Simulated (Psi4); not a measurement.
# triplet HNO2: levels of theory compared

Wanted: a comparison of 6 runs (U-r2SCAN/def2-TZVP, U-wB97X/def2-TZVP, UCAM-B3LYP/def2-TZVP, UPBE/def2-TZVP, USVWN5/def2-TZVP, UTPSS/def2-TZVP) of triplet HNO2. 

The results are computed with Psi4 1.11.

**Experimental background.**

Nitrous acid has planar trans and cis conformers, which need separate calculations. For the ideal gas at 0 K, a reference work gives formation enthalpies from the elements of $-17.37 \pm 0.32$ kcal/mol (trans) and $-16.85 \pm 0.32$ kcal/mol (cis) [1]. Another compilation gives $-78.66$ and $-76.57$ kJ/mol, respectively, for the gas [2]; these fit room temperature rather than 0 K, since the thermal shift makes the formation enthalpy more negative by roughly 6 kJ/mol. Both place trans lower, by $0.52$ kcal/mol [1] and $2.09$ kJ/mol [2]. Zero-point energy makes the 0 K formation enthalpies less negative than static reaction energies, by roughly 5 kcal/mol. The total dipole moment of the gas-phase cis conformer is compiled as $1.423$ D [4].

Infrared spectra were taken at 11 K in solid argon, on material sublimed from electron-irradiated ice and redeposited with the argon; both conformers were identified by comparison with literature band positions [3]. The trans lines include the O–H stretch at $3568.4$ cm$^{-1}$, the N=O stretch at $1688.1$ cm$^{-1}$ and, as the lower member of a close pair, the N–O–H bend at $1263.8$ cm$^{-1}$ [3]. For cis, the N=O stretch lies at $1632.8$ cm$^{-1}$ and the N–O stretch at $850.2$ cm$^{-1}$ [3]. These are anharmonic fundamentals of a molecule held in a matrix. A harmonic calculation should place the O–H stretch higher, by roughly 200 cm$^{-1}$, mostly through anharmonicity, with a smaller contribution from the lowering of this mode by argon.

Sources

[1] a printed reference work, on enthalpies of formation of small gas molecules
[2] a printed reference work, on thermochemical data and chemical exergy of inorganic compounds
[3] "VIZSLA -- Versatile Ice Zigzag Sublimation Setup for Laboratory Astrochemistry" (2021, arXiv:2107.00445)
[4] a printed reference work, on electric dipole moments of small molecules

This is context; the session makes no direct comparison.

## 1. The molecule

HNO2: 4 atoms, total charge 0, spin state triplet. As SMILES of the parent species, `O=NO`. The shape is that of a PBE0-D4/def2-TZVP optimisation. That shape belongs to the parent species and isn't relaxed for this state.

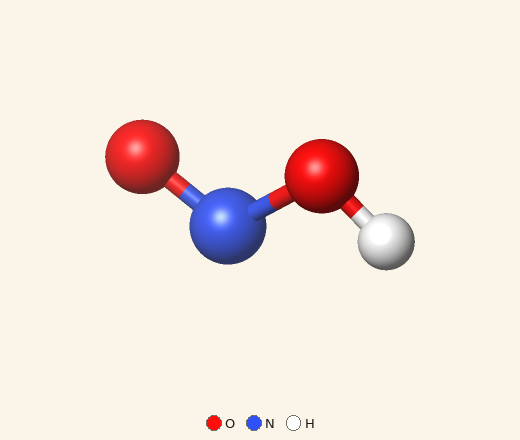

Viewed from a chosen angle; oxygen red, nitrogen blue, hydrogen white.

## 2. A single-point energy at U-r2SCAN/def2-TZVP (run 1)

The input, job.py:

```python
import psi4

psi4.set_memory('2200 MB')
psi4.set_num_threads(1)
psi4.set_output_file('hno2.out', False)

geom = psi4.geometry("""
0 3
O
N 1 1.161832
O 2 1.397344 1 111.21317
H 3 0.966964 2 102.94714 1 -179.99954
symmetry c1
no_reorient
no_com
""")

options = {'basis': 'def2-TZVP', 'reference': 'uks', 'puream': True, 'e_convergence': 1e-09, 'd_convergence': 1e-08, 'scf_type': 'pk', 'dft_radial_points': 99, 'dft_spherical_points': 590, 'maxiter': 100}
psi4.set_options(options)

result, w = psi4.energy("R2SCAN", molecule=geom, return_wfn=True)
psi4.oeprop(w, "DIPOLE", "LOWDIN_CHARGES", "MAYER_INDICES")
print(f'R2SCAN energy: {result:.10f} Eh')
for k, v in sorted(psi4.core.scalar_variables().items()):
    print(f'{k:45s} {v:18.10f}')
```

On the command line:

```
$ python job.py
```

hno2.out:

```text
[...]
  Running in c1 symmetry.
[...]
  Nuclear repulsion =   70.553842733115431
[...]
  Multiplicity = 3
[...]
  Nalpha       = 13
  Nbeta        = 11
[...]
    Number of basis functions: 99
[...]
   @UKS iter   1:  -205.51443837606649   -1.41172e-01   5.33247e-03 DIIS/ADIIS
[...]
   @UKS iter  13:  -205.61060088296207   -1.30740e-12   3.12649e-09 DIIS
[...]
   @S^2 Observed:                2.009546253E+00
[...]
  @UKS Final Energy:  -205.61060088296207
   => Energetics <=
    Nuclear Repulsion Energy =             70.5538427331154310
    One-Electron Energy =                -421.2638253081016728
    Two-Electron Energy =                 169.4173906221821824
    DFT Exchange-Correlation Energy =     -24.3180089301579834
    Empirical Dispersion Energy =           0.0000000000000000
    VV10 Nonlocal Energy =                  0.0000000000000000
    Total Energy =                       -205.6106008829620748
[...]
 Multipole Moments:
 ------------------------------------------------------------------------------------
     Multipole            Electronic (a.u.)      Nuclear  (a.u.)        Total (a.u.)
 ------------------------------------------------------------------------------------
 L = 1.  Multiply by 2.5417464519 to convert [e a0] to [Debye]
 Dipole X            :          0.0000018           -0.0000069           -0.0000052
 Dipole Y            :          0.5410562           -0.6550151           -0.1139588
 Dipole Z            :         -0.6356751            1.5491681            0.9134930
 Magnitude           :                                                    0.9205737
[...]
```

On the terminal:

```text
R2SCAN energy: -205.6106008830 Eh
CURRENT ENERGY                                   -205.6106008830
CURRENT REFERENCE ENERGY                         -205.6106008830
DD SOLVATION ENERGY                                 0.0000000000
DFT FUNCTIONAL TOTAL ENERGY                      -205.6106008830
DFT TOTAL ENERGY                                 -205.6106008830
DFT VV10 ENERGY                                     0.0000000000
DFT XC ENERGY                                     -24.3180089302
GRID ELECTRONS ALPHA                               12.9999999888
GRID ELECTRONS BETA                                10.9999999918
GRID ELECTRONS TOTAL                               23.9999999806
NUCLEAR REPULSION ENERGY                           70.5538427331
ONE-ELECTRON ENERGY                              -421.2638253081
PCM POLARIZATION ENERGY                             0.0000000000
PE ENERGY                                           0.0000000000
SCF ITERATION ENERGY                             -205.6106008830
SCF ITERATIONS                                     13.0000000000
SCF TOTAL ENERGY                                 -205.6106008830
TWO-ELECTRON ENERGY                               169.4173906222
XC GRID RADIAL POINTS                              99.0000000000
XC GRID SPHERICAL POINTS                          590.0000000000
XC GRID TOTAL POINTS                           225159.0000000000
```

It took 28 s on 1 thread of AMD EPYC 9R45 (Zen 5), shared host; peak memory 1.1 GiB.

## 3. Energy and gradient at U-wB97X/def2-TZVP (run 2)

The input, hno2.xyz:

```xyz
4
HNO2
O      0.413650     0.047230     1.437260
N      0.320150    -0.419400     0.377370
O     -0.362650     0.434660    -0.492650
H     -0.371140    -0.062490    -1.321980
```

The input, calc.py:

```python
import psi4

psi4.set_memory('2200 MB')
psi4.set_num_threads(1)
psi4.set_output_file('hno2.out', False)

with open('hno2.xyz') as f:
    atoms = ''.join(f.readlines()[2:])
geom = psi4.geometry('0 3\n' + atoms + 'symmetry c1\nno_reorient\nno_com')

options = {'basis': 'def2-TZVP', 'reference': 'uks', 'puream': True, 'e_convergence': 1e-09, 'd_convergence': 1e-08, 'scf_type': 'pk', 'dft_radial_points': 99, 'dft_spherical_points': 590, 'maxiter': 100}
psi4.set_options(options)

e_tot, wfn = psi4.gradient("WB97X", return_wfn=True)
psi4.oeprop(wfn, "DIPOLE", "MAYER_INDICES", "QUADRUPOLE")
print('gradient / Eh bohr^-1')
print(e_tot.np.round(6))
print(f'energy = {wfn.energy():.10f} Eh')
```

On the command line:

```
$ python calc.py
```

hno2.out:

```text
[...]
  Running in c1 symmetry.
[...]
  Nuclear repulsion =   70.553867106049779
[...]
  Multiplicity = 3
[...]
  Nalpha       = 13
  Nbeta        = 11
[...]
    Number of basis functions: 99
[...]
   @UKS iter   1:  -205.56062925921236   -3.89444e-01   5.00214e-03 DIIS/ADIIS
[...]
   @UKS iter  15:  -205.65070852748275   -1.05160e-12   7.96952e-09 DIIS
[...]
   @S^2 Observed:                2.010147686E+00
[...]
  @UKS Final Energy:  -205.65070852748275
   => Energetics <=
    Nuclear Repulsion Energy =             70.5538671060497791
    One-Electron Energy =                -421.2063698177009883
    Two-Electron Energy =                 162.4498448994550017
    DFT Exchange-Correlation Energy =     -17.4480507152865378
    Empirical Dispersion Energy =           0.0000000000000000
    VV10 Nonlocal Energy =                  0.0000000000000000
    Total Energy =                       -205.6507085274827489
[...]
  -Total Gradient:
     Atom            X                  Y                   Z
    ------   -----------------  -----------------  -----------------
       1       -0.018636894291    -0.021404748156    -0.095830805475
       2        0.011235193443     0.019896686438     0.069044077525
       3        0.006125077606     0.004202716058     0.026929591100
       4        0.001279323870    -0.002691714669    -0.000129244955
[...]
```

The script printed:

```text
gradient / Eh bohr^-1
[[-0.018637 -0.021405 -0.095831]
 [ 0.011235  0.019897  0.069044]
 [ 0.006125  0.004203  0.02693 ]
 [ 0.001279 -0.002692 -0.000129]]
energy = -205.6507085275 Eh
```

It took 19 s on 1 thread of AMD EPYC 9R45 (Zen 5), shared host; peak memory 1 GiB.

Runs 3 to 5 aren't shown in full; the table further down has their settings and results.

## 4. Energy and gradient at UTPSS/def2-TZVP (run 6)

The input, calc.inp:

```
memory 2.2 GB

molecule geom {
  0 3
  O
  N 1 1.161832
  O 2 1.397344 1 111.21317
  H 3 0.966964 2 102.94714 1 -179.99954
  units angstrom
  symmetry c1
  no_reorient
  no_com
}

set {
  basis                def2-TZVP
  reference            uks
  puream               true
  e_convergence        1e-09
  d_convergence        1e-08
  scf_type             pk
  dft_radial_points    99
  dft_spherical_points 590
  maxiter              100
}

E, wfn = gradient("tpss", return_wfn=True)
oeprop(wfn, "QUADRUPOLE", "MULLIKEN_CHARGES", "WIBERG_LOWDIN_INDICES")
print_variables()
```

On the command line:

```
$ psi4 calc.inp calc.out -n 1
```

calc.out:

```text
[...]
  Running in c1 symmetry.
[...]
  Nuclear repulsion =   70.553842733115431
[...]
  Multiplicity = 3
[...]
  Nalpha       = 13
  Nbeta        = 11
[...]
    Number of basis functions: 99
[...]
   @UKS iter   1:  -205.62175238881113   -9.85055e-02   5.76674e-03 DIIS/ADIIS
[...]
   @UKS iter  12:  -205.73430199522221   -1.52056e-11   8.84522e-09 DIIS
[...]
   @S^2 Observed:                2.005534084E+00
[...]
  @UKS Final Energy:  -205.73430199522221
   => Energetics <=
    Nuclear Repulsion Energy =             70.5538427331154310
    One-Electron Energy =                -421.3003536384119343
    Two-Electron Energy =                 169.4580313119420794
    DFT Exchange-Correlation Energy =     -24.4458224018677512
    Empirical Dispersion Energy =           0.0000000000000000
    VV10 Nonlocal Energy =                  0.0000000000000000
    Total Energy =                       -205.7343019952222107
[...]
  -Total Gradient:
     Atom            X                  Y                   Z
    ------   -----------------  -----------------  -----------------
       1       -0.000000035483    -0.023886369786     0.122052925117
       2        0.000000024536    -0.007238330917    -0.086659777956
       3       -0.000000014231     0.029739371524    -0.026110057881
       4        0.000000025015     0.001389774473    -0.009288001539
[...]
  Mulliken Charges: (a.u.)
   Center  Symbol    Alpha    Beta     Spin     Total
       1     O     4.47451  3.66298  0.81153 -0.13748
       2     N     3.91445  3.00280  0.91165  0.08275
       3     O     4.27434  3.99555  0.27879 -0.26988
       4     H     0.33671  0.33867 -0.00197  0.32462
   Total alpha = 13.00000, Total beta = 11.00000, Total charge = -0.00000
  Wiberg Bond Indices using Orthogonal Lowdin Orbitals:
  Total Bond Index:
  Irrep: 1 Size: 4 x 4
[...]
```

It took 30 s on 1 thread of AMD EPYC 9R45 (Zen 5), shared host; peak memory 1.1 GiB.

## 5. Overview of the runs

| run | level | task | energy (Eh) | dipole moment (D) | HOMO energy (eV) | ⟨S²⟩ | wall time |
| --- | --- | --- | --- | --- | --- | --- | --- |
| 1 | U-r2SCAN/def2-TZVP | energy | -205.610601 | 2.34 | -4.15 | 2.010 | 28 s |
| 2 | U-wB97X/def2-TZVP | gradient | -205.650709 | 2.34 | -8.08 | 2.010 | 19 s |
| 3 | UCAM-B3LYP/def2-TZVP | gradient | -205.637779 | 2.35 | -7.17 | 2.010 | 20 s |
| 4 | UPBE/def2-TZVP | gradient | -205.502897 | 2.32 | -3.62 | 2.004 | 13 s |
| 5 | USVWN5/def2-TZVP | energy | -204.212384 | 2.41 | -3.74 | 2.003 | 7.8 s |
| 6 | UTPSS/def2-TZVP | gradient | -205.734302 | 2.31 | -3.81 | 2.006 | 30 s |

## 6. What came out

| quantity | value |
| --- | --- |
| run 6: total energy | -205.73430 Eh |
| run 6: dipole moment | 2.31 D |
| run 6: HOMO energy (highest over α and β) | -3.81 eV |
| run 6: ⟨S²⟩ | 2.006 |
| run 6: largest force on an atom | 6.395 eV/Å |

**Reading.** The dipole moment (its size) runs from 2.31 D (UTPSS/def2-TZVP) to 2.41 D (USVWN5/def2-TZVP). Totals of different functionals can't be ranked against each other. All runs together took 2 min, the longest 30 s.
